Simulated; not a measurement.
# C2H2Cl2: single points with varied inputs

Aim: run C2H2Cl2 under a spread of inputs, and see what each costs and gives.

Program: an electronic-structure code, Gaussian basis. Level of theory: the settings change from run to run. These are calculated values, not measurements.

**Experimental background.**

Q: How strongly does each isomer bind a positron?
A: Resonant annihilation in low-pressure gas gives binding energies of 66 ± 10 meV for the cis isomer and 14 ± 3 meV for the trans isomer [1]. The cis error bar is large because of additional uncertainties in the measurement [1].

Q: What is the dipole moment?
A: Reference works give 1.90 D [2] and 1.89 D [3] for the cis isomer. In the trans isomer the dipole vanishes by symmetry.

Q: What is the polarisability?
A: A reference work gives a mean electronic polarisability of 7.78 × 10⁻²⁴ cm³ [5]. This is an older value and not a fine test of a calculation.

Q: Where does ionisation begin?
A: Photoelectron spectra taken at 22.3 eV show signal from about 9.5 eV for both isomers, due to ionisation into the X state of the cation [4]. This onset lies below the vertical ionisation energy, which is what a calculation at the fixed neutral geometry gives.

Q: Where does the molecule absorb in the ultraviolet?
A: The broad absorption peaks near 190 nm (6.5 eV) for cis and near 200 nm (6.2 eV) for trans, as quoted from earlier work [4]. Its assignment to a π → π* transition draws on calculated excitation energies [4]. A band maximum is only an approximate measure of the vertical excitation energy.

Sources

[1] "Effect of chlorination on positron binding to hydrocarbons: experiment and theory" (2021, arXiv:2104.05338)
[2] a printed reference work, on selected electric dipole moments of small molecules
[3] a printed reference work, on dipole moments and molecular geometry
[4] "Ultrafast photochemical processes in 1,2-dichloroethene measured with a universal XUV probe" (2024, doi:10.1039/d4cp02952f)
[5] a printed reference work, on dielectric and polar properties of organic molecules

The runs below aren't set against these values.

## (1) The relaxed structure

The structure was relaxed beforehand with PBE0-D4 in a triple-zeta def2 set.

6 atoms, charge 0, spin multiplicity 1.

Atoms are counted from 1 here; the program's logs count them from 0.

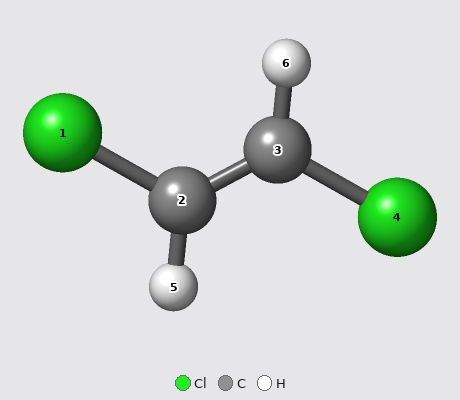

The geometry (chlorine green, carbon grey, hydrogen white); atoms are numbered from 1 in the order of the file.

## (2) B97M-V/6-31G

Options: charge +1, multiplicity 2.

Contents of in.yaml:

```yaml
crystal:
  periodic: [false, false, false]
  atoms:
    - {symbol: Cl, position_ang: [1.726215, -0.267745, 1.230159]}
    - {symbol: C, position_ang: [0.613544, -0.235149, -0.072995]}
    - {symbol: C, position_ang: [-0.613541, 0.235160, 0.073003]}
    - {symbol: Cl, position_ang: [-1.726219, 0.267684, -1.230152]}
    - {symbol: H, position_ang: [0.993977, -0.624918, -1.007450]}
    - {symbol: H, position_ang: [-0.993977, 0.624959, 1.007445]}
basis:
  gaussian: {orbitals: 6-31G}
total_charge: 1
magnetization: {spin_polarized: true, initial_magnetization: 1}
hamiltonian: {xc: {name: B97M-V}}
```

Started as:

```bash
> dft run in.yaml --threads 4 --pin off --events-out ev --progress --plain --max-ram 10444MiB
```

The log of the run:

```text
Functional definition: B97M-V
  name "B97M-V"
  cite "Mardirossian & Head-Gordon, J. Chem. Phys. 142, 074111 (2015) doi:10.1063/1.4907719"
  cite "Becke, J. Chem. Phys. 107, 8554 (1997) doi:10.1063/1.475007"
  cite "Vydrov & Van Voorhis, J. Chem. Phys. 133, 244103 (2010) doi:10.1063/1.3521275"
  # Of w^i u^j: cxij and so on, Table III.
  parameter cx00 = 1.000
  parameter cx01 = 1.308
  parameter cx02 = 1.901
  parameter cx10 = 0.416
  parameter cx11 = 3.070
  parameter css00 = 1.000
  parameter css02 = -1.855
  parameter css10 = -5.668
  parameter css32 = -20.497
  parameter css42 = -20.364
  parameter cos00 = 1.000
  parameter cos01 = 1.573
  parameter cos03 = -6.298
  parameter cos10 = 2.535
  parameter cos32 = -6.427
  parameter b = 6.0
  parameter c = 0.01
  gx(w, u) = cx00 + cx01*u + cx02*u^2 + (cx10 + cx11*u)*w
  gss(w, u) = css00 + css02*u^2 + css10*w + (css32*w^3 + css42*w^4)*u^2
  gos(w, u) = cos00 + cos01*u + cos03*u^3 + cos10*w + cos32*w^3*u^2
  exchange = spin_sum(e_x_unif_s*gx(b97_w, b97_u_x))
  correlation = spin_sum(e_c_pw_mod_same_spin*gss(b97_w, b97_u_same))
      + integral(e_c_pw_mod_opposite_spin*gos(b97_w_opposite, b97_u_opposite)) + vv10(b, c)
600 factors; integrals over basis functions are off by at most 2.4e-4 eV
mean field evaluation 1: about -27127.3848 eV, gradient 3.0e1 eV
mean field evaluation 2: about -27118.6046 eV, gradient 4.6e1 eV
mean field evaluation 4: about -27132.3709 eV, gradient 1.2e0 eV
mean field evaluation 8: about -27132.3772 eV, gradient 1.2e-2 eV
mean field evaluation 16: about -27130.2754 eV, gradient 7.6e0 eV
mean field -27132.37719483 eV, -997.0964709240 hartree, gradient 4.9e-6 eV, S^2 0.751046; 2 other end points of the search recorded, 0 dependent functions left out
reference -27132.37723095 eV, -997.0964722517 hartree; 24, 23 occupied and 24, 25 virtual orbitals, 600 factors
Total energy: -27132.37723095 eV, -997.0964722517 hartree
```

It took 2.7 s on 4 threads of Arm Neoverse V1, shared host.

⟨S²⟩ 0.751.

## (3) revPBE0/6-31G

Options: a grid of angular degree 11.

in.yaml: that of step 2 with these lines changed.

```diff
@@ -10,5 +10,3 @@
 basis:
-  gaussian: {orbitals: 6-31G}
-total_charge: 1
-magnetization: {spin_polarized: true, initial_magnetization: 1}
-hamiltonian: {xc: {name: B97M-V}}
+  gaussian: {orbitals: 6-31G, final_grid: {core_spheres: 5, valence_spheres: 4, degree: 11}}
+hamiltonian: {xc: {name: revPBE0}}
```

Same command.

The log of the run:

```text
Functional definition: revPBE0
  name "revPBE0"
  cite "Zhang & Yang, Phys. Rev. Lett. 80, 890 (1998) doi:10.1103/PhysRevLett.80.890"
  cite "Adamo & Barone, J. Chem. Phys. 110, 6158 (1999) doi:10.1063/1.478522"
  cite "Perdew, Burke & Ernzerhof, Phys. Rev. Lett. 77, 3865 (1996) doi:10.1103/PhysRevLett.77.3865"
  parameter a = 0.25
  parameter kappa = 1.245
  parameter beta = 0.06672455060314922
  exchange = (1 - a)*pbe_x(kappa = kappa, mu = beta*pi^2/3) + a*exact_x
  correlation = pbe_c(beta = beta)
600 factors; integrals over basis functions are off by at most 2.4e-4 eV
mean field evaluation 1: about -27142.3425 eV, gradient 2.0e1 eV
mean field evaluation 2: about -27142.3224 eV, gradient 2.0e1 eV
mean field evaluation 4: about -27143.3766 eV, gradient 4.3e-1 eV
mean field evaluation 8: about -27143.4954 eV, gradient 1.5e-2 eV
mean field -27143.49540676 eV, -997.5050576766 hartree, gradient 1.4e-5 eV, S^2 0.000000; 0 other end points of the search recorded, 0 dependent functions left out
reference -27143.49546364 eV, -997.5050597666 hartree; 24, 24 occupied and 24, 24 virtual orbitals, 600 factors
Total energy: -27143.49546364 eV, -997.5050597666 hartree
```

It took 0.25 s on 4 threads of Arm Neoverse V1, shared host.

## (4) RPA/def2-SVP

in.yaml: that of step 3 with these lines changed.

```diff
@@ -10,3 +10,4 @@
 basis:
-  gaussian: {orbitals: 6-31G, final_grid: {core_spheres: 5, valence_spheres: 4, degree: 11}}
-hamiltonian: {xc: {name: revPBE0}}
+  gaussian: {orbitals: def2-SVP}
+hamiltonian: {xc: {name: PBE0}}
+correlation: {method: rpa}
```

The command is unchanged.

The log of the run, cut to the lines that bear on the results:

```text
Functional definition: PBE0
  name "PBE0"
  cite "Adamo & Barone, J. Chem. Phys. 110, 6158 (1999) doi:10.1063/1.478522"
  cite "Perdew, Burke & Ernzerhof, Phys. Rev. Lett. 77, 3865 (1996) doi:10.1103/PhysRevLett.77.3865"
  parent pbe
[...]
714 factors; integrals over basis functions are off by at most 9.4e-4 eV
[...]
mean field -27130.85466200 eV, -997.0405188746 hartree, gradient 6.1e-6 eV, S^2 0.000000; 0 other end points of the search recorded, 0 dependent functions left out
12 core orbitals not correlated: weight in the atoms' cores, before any rotation towards them, 1.000 or more for the frozen orbitals, at most 0.000 for the correlated occupied ones
reference -27088.84611091 eV, -995.4967330965 hartree; 12, 12 occupied and 50, 50 virtual orbitals, 714 factors
Total energy: -27109.79299500 eV, -996.2665168885 hartree
```

It took 0.8 s on 4 threads of Arm Neoverse V1, shared host.

## (5) B2PLYP/6-31G*

This run has charge +1, multiplicity 2, atoms shaken by 0.08 Å.

Contents of in.yaml:

```yaml
crystal:
  periodic: [false, false, false]
  atoms:
    - {symbol: Cl, position_ang: [1.851137, -0.217224, 1.302972]}
    - {symbol: C, position_ang: [0.755093, -0.300903, -0.024898]}
    - {symbol: C, position_ang: [-0.622168, 0.187495, 0.017407]}
    - {symbol: Cl, position_ang: [-1.693115, 0.385509, -1.335550]}
    - {symbol: H, position_ang: [0.951774, -0.581541, -0.955608]}
    - {symbol: H, position_ang: [-0.873150, 0.504300, 1.064343]}
basis:
  gaussian: {orbitals: "6-31G*"}
total_charge: 1
magnetization: {spin_polarized: true, initial_magnetization: 1}
hamiltonian: {xc: {name: B2PLYP}}
output: {forces: true}
```

Same command.

The log of the run, cut to the lines that bear on the results:

```text
Functional definition: B2PLYP
  name "B2PLYP"
  cite "Grimme, J. Chem. Phys. 124, 034108 (2006) doi:10.1063/1.2148954"
  cite "Becke, Phys. Rev. A 38, 3098 (1988) doi:10.1103/PhysRevA.38.3098"
  cite "Lee, Yang & Parr, Phys. Rev. B 37, 785 (1988) doi:10.1103/PhysRevB.37.785"
[...]
688 factors; integrals over basis functions are off by at most 7.0e-4 eV
[...]
mean field -27124.93677303 eV, -996.8230404662 hartree, gradient 7.5e-6 eV, S^2 0.753612; 0 other end points of the search recorded, 0 dependent functions left out
12 core orbitals not correlated: weight in the atoms' cores, before any rotation towards them, 1.000 or more for the frozen orbitals, at most 0.000 for the correlated occupied ones
reference -27124.93689796 eV, -996.8230450575 hartree; 12, 11 occupied and 48, 49 virtual orbitals, 688 factors
second order -16.90620391 eV of doubles, -0.00000000 eV of singles
[...]
Total energy: -27129.50157302 eV, -996.9907937717 hartree
Atom 0 at     1.851137    -0.217224     1.302972 Å, force    -1.624208    -0.258943    -1.945690 eV/Å
Atom 1 at     0.755093    -0.300903    -0.024898 Å, force    -2.885810     2.292007     3.629155 eV/Å
Atom 2 at    -0.622168     0.187495     0.017407 Å, force     1.099719     0.265577     1.428029 eV/Å
Atom 3 at    -1.693115     0.385509    -1.335550 Å, force     1.799465    -0.486338     2.094183 eV/Å
Atom 4 at     0.951774    -0.581541    -0.955608 Å, force     2.544548    -1.820079    -3.892623 eV/Å
Atom 5 at    -0.873150     0.504300     1.064343 Å, force    -0.933714     0.007777    -1.313054 eV/Å
Dipole moment:    -0.001457    -0.028234     0.022126 e Å
```

Wall time 2.7 s (4 threads of Arm Neoverse V1, shared host).

Largest force 5.172 eV/Å, ⟨S²⟩ 0.754.

## (6) B2GP-PLYP/aug-cc-pVDZ

Set apart from the defaults: charge +1, multiplicity 2, atoms shaken by 0.15 Å.

Contents of in.yaml:

```yaml
crystal:
  periodic: [false, false, false]
  atoms:
    - {symbol: Cl, position_ang: [1.765169, 0.106055, 1.249168]}
    - {symbol: C, position_ang: [0.500484, -0.360986, -0.250880]}
    - {symbol: C, position_ang: [-0.635383, 0.234488, -0.124840]}
    - {symbol: Cl, position_ang: [-1.647901, 0.286026, -1.043040]}
    - {symbol: H, position_ang: [1.045794, -0.694573, -0.971274]}
    - {symbol: H, position_ang: [-0.935605, 0.732946, 1.031658]}
basis:
  gaussian: {orbitals: aug-cc-pVDZ}
total_charge: 1
magnetization: {spin_polarized: true, initial_magnetization: 1}
hamiltonian: {xc: {name: B2GP-PLYP}}
```

The command is unchanged.

The log of the run, cut to the lines that bear on the results:

```text
Functional definition: B2GP-PLYP
  name "B2GP-PLYP"
  cite "Karton, Tarnopolsky, Lamère, Schatz & Martin, J. Phys. Chem. A 112, 12868 (2008) doi:10.1021/jp801805p"
  cite "Becke, Phys. Rev. A 38, 3098 (1988) doi:10.1103/PhysRevA.38.3098"
  cite "Lee, Yang & Parr, Phys. Rev. B 37, 785 (1988) doi:10.1103/PhysRevB.37.785"
[...]
1178 factors; integrals over basis functions are off by at most 5.8e-4 eV
[...]
mean field -27117.86613111 eV, -996.5631991686 hartree, gradient 7.5e-6 eV, S^2 0.766940; 0 other end points of the search recorded, 0 dependent functions left out
12 core orbitals not correlated: weight in the atoms' cores, before any rotation towards them, 1.000 or more for the frozen orbitals, at most 0.000 for the correlated occupied ones
reference -27117.86626215 eV, -996.5632039841 hartree; 12, 11 occupied and 94, 95 virtual orbitals, 1178 factors
second order -17.12496892 eV of doubles, -0.00000000 eV of singles
Total energy: -27124.03125096 eV, -996.7897631442 hartree
```

Run time: 3.3 s. Hardware: 4 threads of Arm Neoverse V1, shared host.

⟨S²⟩ 0.767.

## (7) revPBE/aug-pcseg-2

Options: atoms shaken by 0.08 Å, high accuracy.

Contents of in.yaml:

```yaml
crystal:
  periodic: [false, false, false]
  atoms:
    - {symbol: Cl, position_ang: [1.737303, -0.279019, 1.218297]}
    - {symbol: C, position_ang: [0.504824, -0.273010, -0.058700]}
    - {symbol: C, position_ang: [-0.501502, 0.292114, 0.307467]}
    - {symbol: Cl, position_ang: [-1.822475, 0.245218, -1.100225]}
    - {symbol: H, position_ang: [1.072498, -0.660269, -1.015081]}
    - {symbol: H, position_ang: [-0.911037, 0.709020, 1.088876]}
basis:
  gaussian: {orbitals: aug-pcseg-2}
hamiltonian: {xc: {name: revPBE}}
accuracy: high
output: {forces: true}
```

Same command.

The log of the run, cut to the lines that bear on the results:

```text
Functional definition: revPBE
  name "revPBE"
  cite "Zhang & Yang, Phys. Rev. Lett. 80, 890 (1998) doi:10.1103/PhysRevLett.80.890"
  cite "Perdew, Burke & Ernzerhof, Phys. Rev. Lett. 77, 3865 (1996) doi:10.1103/PhysRevLett.77.3865"
[...]
3604 factors; integrals over basis functions are off by at most 3.3e-9 eV
[...]
mean field -27146.72850570 eV, -997.6238718712 hartree, gradient 6.5e-8 eV, S^2 0.000000; 0 other end points of the search recorded, 0 dependent functions left out
[...]
reference -27146.72851232 eV, -997.6238721144 hartree; 24, 24 occupied and 214, 214 virtual orbitals, 3604 factors
Total energy: -27146.72851232 eV, -997.6238721144 hartree
Atom 0 at     1.737303    -0.279019     1.218297 Å, force     0.759626    -0.228934     0.521577 eV/Å
Atom 1 at     0.504824    -0.273010    -0.058700 Å, force     9.877790    -4.053215    -2.862823 eV/Å
Atom 2 at    -0.501502     0.292114     0.307467 Å, force    -7.453655     1.177728    -4.705886 eV/Å
Atom 3 at    -1.822475     0.245218    -1.100225 Å, force     0.692557     0.316651     1.146253 eV/Å
Atom 4 at     1.072498    -0.660269    -1.015081 Å, force    -2.139336     0.713967     1.621425 eV/Å
Atom 5 at    -0.911037     0.709020     1.088876 Å, force    -1.736982     2.073802     4.279454 eV/Å
Dipole moment:     0.134429     0.000209     0.061962 e Å
```

Wall time 13 s (4 threads of Arm Neoverse V1, shared host); peak memory 1.4 GiB.

Largest force 11.054 eV/Å, dipole 0.71 D.

## (8) B97/def2-TZVP

Contents of in.yaml:

```yaml
crystal:
  periodic: [false, false, false]
  atoms:
    - {symbol: Cl, position_ang: [1.726215, -0.267745, 1.230159]}
    - {symbol: C, position_ang: [0.613544, -0.235149, -0.072995]}
    - {symbol: C, position_ang: [-0.613541, 0.235160, 0.073003]}
    - {symbol: Cl, position_ang: [-1.726219, 0.267684, -1.230152]}
    - {symbol: H, position_ang: [0.993977, -0.624918, -1.007450]}
    - {symbol: H, position_ang: [-0.993977, 0.624959, 1.007445]}
basis:
  gaussian: {orbitals: def2-TZVP}
hamiltonian: {xc: {name: B97}}
```

Launched as before.

The log of the run, cut to the lines that bear on the results:

```text
Functional definition: B97
  name "B97"
  cite "Becke, J. Chem. Phys. 107, 8554 (1997) doi:10.1063/1.475007"
[...]
      + integral(e_c_pw_opposite_spin*poly(b97_u_opposite, cos0, cos1, cos2))
974 factors; their error is unknown
[...]
mean field -27148.69086668 eV, -997.6959873069 hartree, gradient 2.7e-5 eV, S^2 0.000000; 0 other end points of the search recorded, 0 dependent functions left out
reference -27148.69088669 eV, -997.6959880424 hartree; 24, 24 occupied and 124, 124 virtual orbitals, 974 factors
Total energy: -27148.69088669 eV, -997.6959880424 hartree
```

It took 2.3 s on 4 threads of Arm Neoverse V1, shared host.

## (9) B3LYP/def2-TZVPD

in.yaml: that of step 8 with these lines changed.

```diff
@@ -10,3 +10,3 @@
 basis:
-  gaussian: {orbitals: def2-TZVP}
-hamiltonian: {xc: {name: B97}}
+  gaussian: {orbitals: def2-TZVPD}
+hamiltonian: {xc: {name: B3LYP}}
```

The command is unchanged.

The log of the run, cut to the lines that bear on the results:

```text
Functional definition: B3LYP
  name "B3LYP"
  cite "Stephens, Devlin, Chabalowski & Frisch, J. Phys. Chem. 98, 11623 (1994) doi:10.1021/j100096a001"
  cite "Becke, Phys. Rev. A 38, 3098 (1988) doi:10.1103/PhysRevA.38.3098"
  cite "Lee, Yang & Parr, Phys. Rev. B 37, 785 (1988) doi:10.1103/PhysRevB.37.785"
  cite "Vosko, Wilk & Nusair, Can. J. Phys. 58, 1200 (1980) doi:10.1139/p80-159"
[...]
1042 factors; their error is unknown
[...]
mean field -27153.58912970 eV, -997.8759951526 hartree, gradient 5.5e-6 eV, S^2 0.000000; 0 other end points of the search recorded, 0 dependent functions left out
reference -27153.58942237 eV, -997.8760059080 hartree; 24, 24 occupied and 160, 160 virtual orbitals, 1042 factors
Total energy: -27153.58942237 eV, -997.8760059080 hartree
```

Wall time 2 s (4 threads of Arm Neoverse V1, shared host).

## (10) All runs side by side

```
                level  charge  multiplicity  geometry  functions  energy (eV)    time
         B97M-V/6-31G       1             2   relaxed         48   -27132.377   2.7 s
        revPBE0/6-31G       0             1   relaxed         48   -27143.495  0.25 s
         RPA/def2-SVP       0             1   relaxed         74   -27109.793   0.8 s
        B2PLYP/6-31G*       1             2    shaken         72   -27129.502   2.7 s
B2GP-PLYP/aug-cc-pVDZ       1             2    shaken        118   -27124.031   3.3 s
   revPBE/aug-pcseg-2       0             1    shaken        238   -27146.729    13 s
        B97/def2-TZVP       0             1   relaxed        148   -27148.691   2.3 s
     B3LYP/def2-TZVPD       0             1   relaxed        184   -27153.589     2 s
```

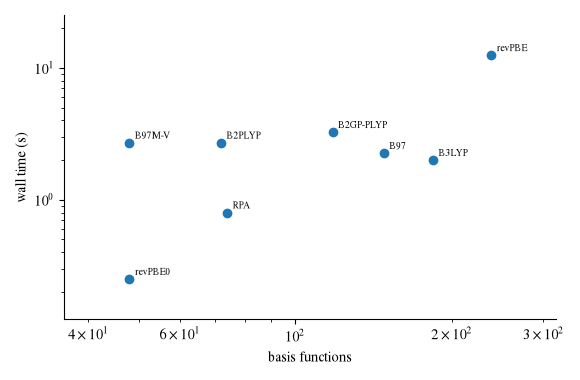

Wall time against the number of basis functions (shared host).

## (11) Outcome

| quantity | value |
| --- | --- |
| runs | 8 |
| quickest | revPBE0/6-31G, 0.25 s |
| slowest | revPBE/aug-pcseg-2, 13 s |
| spread of total energies, same state and geometry | 43.8 eV |

**Reading.** Run time spans a factor of 50, from revPBE0/6-31G to revPBE/aug-pcseg-2. The jobs differ in tasks and options as well as level. Total energies at one charge and spin differ by 44 eV between levels, so only differences within one level mean anything.
